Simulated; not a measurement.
# BW: lattice vibrations and screening

Method: DFT PBE, scalar-relativistic, plane waves, PAW.

## Step 1: Starting point

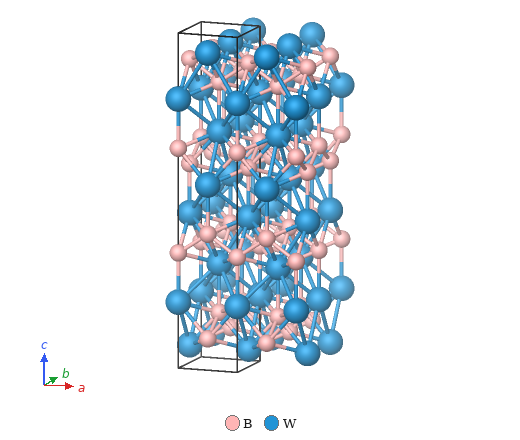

The starting structure, seen slightly off an axis (boron pink, tungsten blue). 2×2×1 cells are drawn. Atoms on the faces are drawn again on the opposite ones. The cell drawn here is the conventional one, which holds 2 of the cells typed in the input.

As a file:

```
B W
1.0
    -1.57123    1.57123    8.49409
     1.57123   -1.57123    8.49409
     1.57123    1.57123   -8.49409
B W
4 4
Direct
  0.34389 0.34389 0.00000
  0.09389 0.59389 0.50000
  0.40611 0.90611 0.50000
  0.65611 0.65611 0.00000
  0.19688 0.19688 0.00000
  0.94688 0.44688 0.50000
  0.55312 0.05312 0.50000
  0.80312 0.80312 0.00000
```

It is the result of an earlier relaxation at this level (volume 10.48 Å³/atom; gap on the mesh: none (metal)).

## Step 2: Relaxing to 0.001 eV/Å, with the smearing for a metal

Response functions are second derivatives at a minimum, so forces and stress are first brought close to zero on the mesh and occupations that the response runs use.

The input, input.yaml:

```yaml
crystal:
  lattice:
    - [-1.5712261476, 1.5712261476, 8.4940911267]
    - [1.5712261476, -1.5712261476, 8.4940911267]
    - [1.5712261476, 1.5712261476, -8.4940911267]
  atoms:
    - { symbol: B, position: [0.3438858966, 0.3438858966, 0.0] }
    - { symbol: B, position: [0.0938858966, 0.5938858966, 0.5] }
    - { symbol: B, position: [0.4061141034, 0.9061141034, 0.5] }
    - { symbol: B, position: [0.6561141034, 0.6561141034, 0.0] }
    - { symbol: W, position: [0.1968768176, 0.1968768176, 0.0] }
    - { symbol: W, position: [0.9468768176, 0.4468768176, 0.5] }
    - { symbol: W, position: [0.5531231824, 0.0531231824, 0.5] }
    - { symbol: W, position: [0.8031231824, 0.8031231824, 0.0] }
basis:
  ecutwfc: 420
kpoints:
  mp_grid: { grid: [16, 16, 16] }
hamiltonian:
  xc: pbe
scf:
  occupations: { method: fermi_dirac, width: 0.15 }
output:
  forces: true
  stress: true
  eigenvalues: true
relax:
  adjacent_minimum: "off"
  f_tol: 0.001
  max_steps: 60
  cell: { stress_tol: 0.01 }
```

The run is started by

```sh
dft run input.yaml --threads 2 --pin off --max-ram 5120MiB --backend cpu --events-out ev --progress --plain --runs-dir out
```

**Question.** How long does this run take on 2 threads of an x86-64 CPU, shared host, and how much memory does it need?

About 4.2 min, with a peak of 1.1 GiB.
